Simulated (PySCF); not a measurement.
# HNO2 (nitrous acid): a chain of runs

Wanted: a structure relaxation (HF/ANO-RCC-MB), then vibrational wavenumbers, then the energy (CCSD(T)/cc-pVDZ), then energy and one-electron properties (HSE06-D3(BJ)/DZVP2) of HNO2 (nitrous acid). 

Program for the calculation: PySCF 2.14.0.

**What is known from experiment.**

Nitrous acid has planar trans and cis conformers, which need separate calculations. For the ideal gas at 0 K, a reference work gives formation enthalpies from the elements of $-17.37 \pm 0.32$ kcal/mol (trans) and $-16.85 \pm 0.32$ kcal/mol (cis) [1]. Another compilation gives $-78.66$ and $-76.57$ kJ/mol, respectively, for the gas [2]; these fit room temperature rather than 0 K, since the thermal shift makes the formation enthalpy more negative by roughly 6 kJ/mol. Both place trans lower, by $0.52$ kcal/mol [1] and $2.09$ kJ/mol [2]. Zero-point energy makes the 0 K formation enthalpies less negative than static reaction energies, by roughly 5 kcal/mol. The total dipole moment of the gas-phase cis conformer is compiled as $1.423$ D [4].

Infrared spectra were taken at 11 K in solid argon, on material sublimed from electron-irradiated ice and redeposited with the argon; both conformers were identified by comparison with literature band positions [3]. The trans lines include the O–H stretch at $3568.4$ cm$^{-1}$, the N=O stretch at $1688.1$ cm$^{-1}$ and, as the lower member of a close pair, the N–O–H bend at $1263.8$ cm$^{-1}$ [3]. For cis, the N=O stretch lies at $1632.8$ cm$^{-1}$ and the N–O stretch at $850.2$ cm$^{-1}$ [3]. These are anharmonic fundamentals of a molecule held in a matrix. A harmonic calculation should place the O–H stretch higher, by roughly 200 cm$^{-1}$, mostly through anharmonicity, with a smaller contribution from the lowering of this mode by argon.

Sources

[1] a printed reference work, on enthalpies of formation of small gas molecules
[2] a printed reference work, on thermochemical data and chemical exergy of inorganic compounds
[3] "VIZSLA -- Versatile Ice Zigzag Sublimation Setup for Laboratory Astrochemistry" (2021, arXiv:2107.00445)
[4] a printed reference work, on electric dipole moments of small molecules

The runs below aren't set against these values.

### Step 1. The structure to begin with

The species is HNO2 (4 atoms), meant as a singlet with charge 0. As SMILES, `O=NO`. All atoms were displaced at random from a relaxed shape. The run starts from this shape.

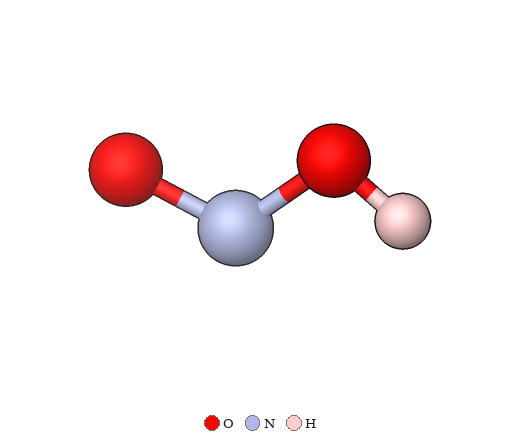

Viewed from a chosen angle; oxygen red, nitrogen light blue, hydrogen pink.

### Step 2. A geometry optimisation at HF/ANO-RCC-MB (sfX2C) (run 1)

Input file job.py:

```python
from pyscf import gto, scf
from pyscf.geomopt.geometric_solver import kernel as optimise

mol = gto.Mole()
mol.atom = 'O 0.493784 0.075312 1.565765; N 0.284177 -0.425089 0.373612; O -0.358517 0.396858 -0.508687; H -0.344497 -0.109335 -1.331293'
mol.max_memory = 1860
mol.verbose = 3
mol.spin = 0
mol.basis = 'ano-rcc-mb'
mol.build()

hf = scf.RHF(mol)
hf = hf.x2c()
converged, mol_eq = optimise(hf, maxsteps=100, convergence_set='GAU_TIGHT')
print('converged:', converged)
print(mol_eq.tostring())

hf.reset(mol_eq)
mol = mol_eq
hf.kernel()
etot = hf.e_tot
print('E(%s) = %.9f' % ('HF', etot))
```

Command:

```console
$ OMP_NUM_THREADS=1 python job.py
```

Log:

```text
convergence_set           GAU_TIGHT
[... 22 lines left out ...]
> Convergence Criteria:
[... 16 lines left out ...]
WARN: Mole.unit (angstrom) is changed to Bohr
[... 10 lines left out ...]
Step    0 : Gradient = 9.685e-02/1.185e-01 (rms/max) Energy = -204.5722960641
[... 28 lines left out ...]
converged SCF energy = -204.591502400215
[... 37 lines left out ...]
converged SCF energy = -204.591577462944
[... 37 lines left out ...]
converged SCF energy = -204.591577533968
[... 29 lines left out ...]
Converged! =D
[... 1 line left out ...]
converged: True
O           0.46130251        0.09969435        1.57085485
N           0.35444895       -0.48816396        0.43000241
O          -0.34166367        0.42780315       -0.49795838
H          -0.39914079       -0.10158755       -1.40350189
converged SCF energy = -204.591577533983
E(HF) = -204.591577534
```

Wall time 65 s (1 thread of Intel Xeon at 2.50GHz (Skylake/Cascade Lake), shared host); peak memory 0.15 GiB.

The path in brief:

```csv
step,energy from the first frame kept (eV),largest force (eV/Å)
0,0.0000,6.0911
1,-0.4938,1.0871
2,-0.5226,0.2229
3,-0.5237,0.1432
4,-0.5247,0.0094
5,-0.5247,0.0020
6,-0.5247,0.0003
7,-0.5247,0.0003
```

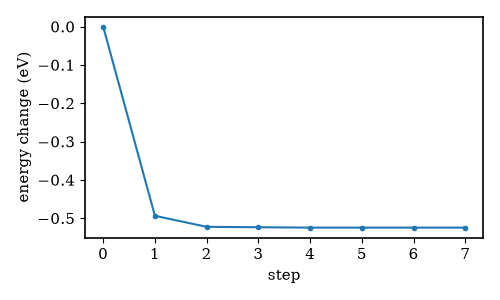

Energy along the run.

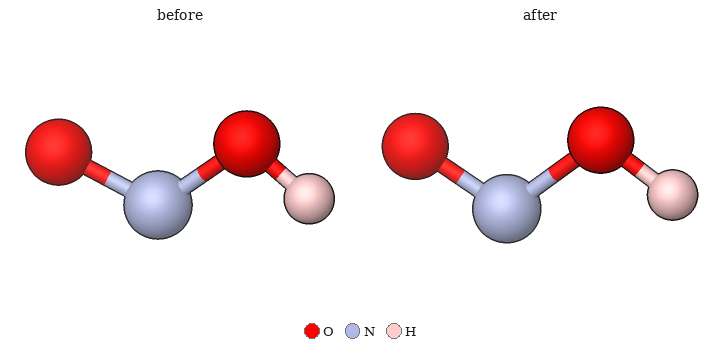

Before and after, at one scale.

After the run. Bond lengths: O1–N2 1.288 Å, N2–O3 1.478 Å, O3–H4 1.051 Å. Angles: O1–N2–O3 108.2°, N2–O3–H4 104.8°.

### Step 3. Vibrational wavenumbers at HF/ANO-RCC-MB (sfX2C) (run 2)

Input file job.py:

```python
import numpy
from pyscf import gto, scf, symm
from pyscf.hessian import thermo

system = gto.M(
    atom='''
O        0.323544       0.067795       1.107711
N        0.216690      -0.520063      -0.033142
O       -0.479423       0.395904      -0.961102
H       -0.536900      -0.133487      -1.866646
''',
    max_memory=1860,
    basis='ano-rcc-mb',
    spin=0,
    verbose=3,
)

hf = scf.RHF(system)
hf = hf.sfx2c1e()
hf.kernel()

e_final = hf.e_tot
print('Final energy', e_final)
hess = hf.Hessian().kernel()
modes = thermo.harmonic_analysis(system, hess)
print('frequencies (1/cm)', numpy.round(modes['freq_wavenumber'], 1))
symm.geom.TOLERANCE = 1e-3  # for the symmetry number
th = thermo.thermo(hf, modes['freq_au'], 298.15, 101325)
thermo.dump_thermo(system, th)
```

Command:

```console
$ OMP_NUM_THREADS=1 python job.py
```

Log:

```text
converged SCF energy = -204.591577534018
Final energy -204.5915775340182
frequencies (1/cm) [ 394.5  602.4 1088.7 1294.6 1704.6 3623.6]
temperature 298.1500 [K]
pressure 101325.00 [Pa]
Rotational constants [GHz] 77.28688 11.46341 9.98274
Symmetry number 1
Zero-point energy (ZPE) 0.01984 [Eh]   52087.500 [J/mol]
                           tot       elec      trans        rot        vib
Entropy [J/mol/K]       251.538      0.000    156.767     88.383      6.388
Cv [J/mol/K]             37.434      0.000     12.472     12.472     12.490
Cp [J/mol/K]             45.748      0.000     20.786     12.472     12.490
Internal energy [J/mol]                      3718.434   3718.434  53434.354
Internal energy [Eh]   -204.56839  -204.59158
Enthalpy [J/mol]                             6197.391   3718.434  53434.354
Enthalpy [Eh]          -204.56745
Gibbs free energy [J/mol]                  -40542.726 -22633.010  51529.733
Gibbs free energy [Eh] -204.59601
```

It took 69 s on 1 thread of Intel Xeon at 2.50GHz (Skylake/Cascade Lake), shared host; peak memory 0.19 GiB.

### Step 4. A single-point energy at CCSD(T)/cc-pVDZ (run 3)

Input file geometry.xyz:

```xyz
4

O      0.461303     0.099694     1.570855
N      0.354449    -0.488164     0.430002
O     -0.341664     0.427803    -0.497958
H     -0.399141    -0.101588    -1.403502
```

Input file input.py:

```python
from pyscf import gto, scf, cc

mol = gto.M(
    atom='geometry.xyz',
    basis='cc-pvdz',
    verbose=4,
    max_memory=1860,
)

mf = scf.RHF(mol)
mf.kernel()

mycc = cc.CCSD(mf)
mycc.kernel()
e_t = mycc.ccsd_t()
energy = mycc.e_tot + e_t
print('E(%s) = %.9f' % ('CCSD(T)', energy))
mf.analyze()
```

Command:

```console
$ OMP_NUM_THREADS=1 python input.py
```

Log:

```text
PySCF version 2.14.0

[... 101 lines left out ...]
Two-electron Energy =                  140.791462781652911
[... 8 lines left out ...]
MO #5   energy= -1.36173088067453  occ= 2
[... 6 lines left out ...]
MO #12  energy= -0.47154390922756  occ= 2
[... 6 lines left out ...]
MO #19  energy= 0.914319915107708  occ= 0
[... 6 lines left out ...]
MO #26  energy= 1.24347405268866   occ= 0
[... 6 lines left out ...]
MO #33  energy= 1.98753275575594   occ= 0
[... 6 lines left out ...]
MO #40  energy= 3.10816136783857   occ= 0
[... 6 lines left out ...]
MO #47  energy= 3.95715727799555   occ= 0
[... 54 lines left out ...]
Dipole moment(X, Y, Z, Debye): -0.24586, -1.28215, -2.52788
```

It took 6.9 s on 1 thread of Intel Xeon at 2.50GHz (Skylake/Cascade Lake), shared host; peak memory 0.15 GiB.

### Step 5. Energy and one-electron properties at HSE06-D3(BJ)/DZVP2 (run 4)

Input file start.xyz:

```xyz
4
HNO2
O      0.461303     0.099694     1.570855
N      0.354449    -0.488164     0.430002
O     -0.341664     0.427803    -0.497958
H     -0.399141    -0.101588    -1.403502
```

Input file input.py:

```python
# nitrous acid
import numpy
from pyscf import gto, scf, dft, lo

molecule = gto.Mole()
molecule.atom = 'start.xyz'
molecule.charge = 0
molecule.max_memory = 1860
molecule.verbose = 4
molecule.basis = 'dzvp2'
molecule.build()

ks = dft.RKS(molecule, xc='hse06')
ks.disp = 'd3bj'
ks.kernel()

etot = ks.e_tot
print(f'total energy: {etot:.8f} hartree')
dip = ks.dip_moment()
pop, q = ks.mulliken_pop()
quad = ks.quad_moment()
occ = ks.mo_coeff[:, ks.mo_occ > 0]
iaos = lo.vec_lowdin(lo.iao.iao(molecule, occ), ks.get_ovlp())
c = iaos.T @ ks.get_ovlp() @ occ
pop_iao, q_iao = scf.hf.mulliken_pop(lo.iao.reference_mol(molecule), (c * ks.mo_occ[ks.mo_occ > 0]) @ c.T, numpy.eye(c.shape[0]), verbose=0)
print('IAO charges', numpy.round(q_iao, 4))
```

Command:

```console
$ OMP_NUM_THREADS=1 python input.py
```

Log:

```text
PySCF version 2.14.0

[... 73 lines left out ...]
converged SCF energy = -205.536036316402
total energy: -205.53603632 hartree
Dipole moment(X, Y, Z, Debye): -0.34601, -1.02226, -2.48579
[... 55 lines left out ...]
IAO charges [-0.2167  0.239  -0.3868  0.3644]
```

It took 13 s on 1 thread of Intel Xeon at 2.50GHz (Skylake/Cascade Lake), shared host; peak memory 0.22 GiB.

Atomic charges (e):

```csv
atom,Mulliken,IAO
O1,-0.182,-0.217
N2,+0.179,+0.239
O3,-0.333,-0.387
H4,+0.336,+0.364
```

### Step 6. What came out

```
                                                                       quantity             value
                                  run 1, HF/ANO-RCC-MB: total energy at the end     -204.59158 Eh
                                            run 1, HF/ANO-RCC-MB: dipole moment            2.85 D
                                              run 1, HF/ANO-RCC-MB: HOMO energy         -13.60 eV
                                              run 1, HF/ANO-RCC-MB: LUMO energy           0.78 eV
                                            run 1, HF/ANO-RCC-MB: HOMO–LUMO gap          14.38 eV
                               run 2, HF/ANO-RCC-MB: lowest harmonic wavenumber          394 cm⁻¹
                              run 2, HF/ANO-RCC-MB: highest harmonic wavenumber         3624 cm⁻¹
                                        run 2, HF/ANO-RCC-MB: zero-point energy       52.1 kJ/mol
run 2, HF/ANO-RCC-MB: ideal-gas entropy at 298.15 K (symmetry number 1 as used)  60.1 cal/(mol K)
                                           run 3, CCSD(T)/cc-pVDZ: total energy     -205.21358 Eh
                   run 3, CCSD(T)/cc-pVDZ: dipole moment (Hartree–Fock density)            2.85 D
                    run 3, CCSD(T)/cc-pVDZ: HOMO energy (Hartree–Fock orbitals)         -12.83 eV
                    run 3, CCSD(T)/cc-pVDZ: LUMO energy (Hartree–Fock orbitals)           1.57 eV
                  run 3, CCSD(T)/cc-pVDZ: HOMO–LUMO gap (Hartree–Fock orbitals)          14.40 eV
                                     run 3, CCSD(T)/cc-pVDZ: correlation energy        -606.3 mEh
                                         run 3, CCSD(T)/cc-pVDZ: (T) correction        -24.57 mEh
                                          run 3, CCSD(T)/cc-pVDZ: T1 diagnostic             0.022
                                        run 4, HSE06-D3(BJ)/DZVP2: total energy     -205.53604 Eh
                                       run 4, HSE06-D3(BJ)/DZVP2: dipole moment            2.71 D
                                         run 4, HSE06-D3(BJ)/DZVP2: HOMO energy          -8.26 eV
                                         run 4, HSE06-D3(BJ)/DZVP2: LUMO energy          -3.75 eV
                                       run 4, HSE06-D3(BJ)/DZVP2: HOMO–LUMO gap           4.51 eV
                                   run 4, HSE06-D3(BJ)/DZVP2: dispersion energy      -1.77 kJ/mol
```

The optimisation (run 1, HF/ANO-RCC-MB) took 7 steps and changed the energy by -0.525 eV. All 6 modes (run 2, HF/ANO-RCC-MB) are real, so the shape is a minimum at this level. Mulliken charges (run 2, HF/ANO-RCC-MB) run from -0.44 on O3 to +0.39 on H4. The T1 diagnostic (run 3, CCSD(T)/cc-pVDZ) of 0.022 is above the customary mark for such species, so a single reference may not serve. Mulliken charges (run 3, CCSD(T)/cc-pVDZ) of the mean-field density run from -0.30 on O3 to +0.28 on N2; they depend strongly on the basis. The triples (run 3, CCSD(T)/cc-pVDZ) make up 4.1 % of the correlation energy.
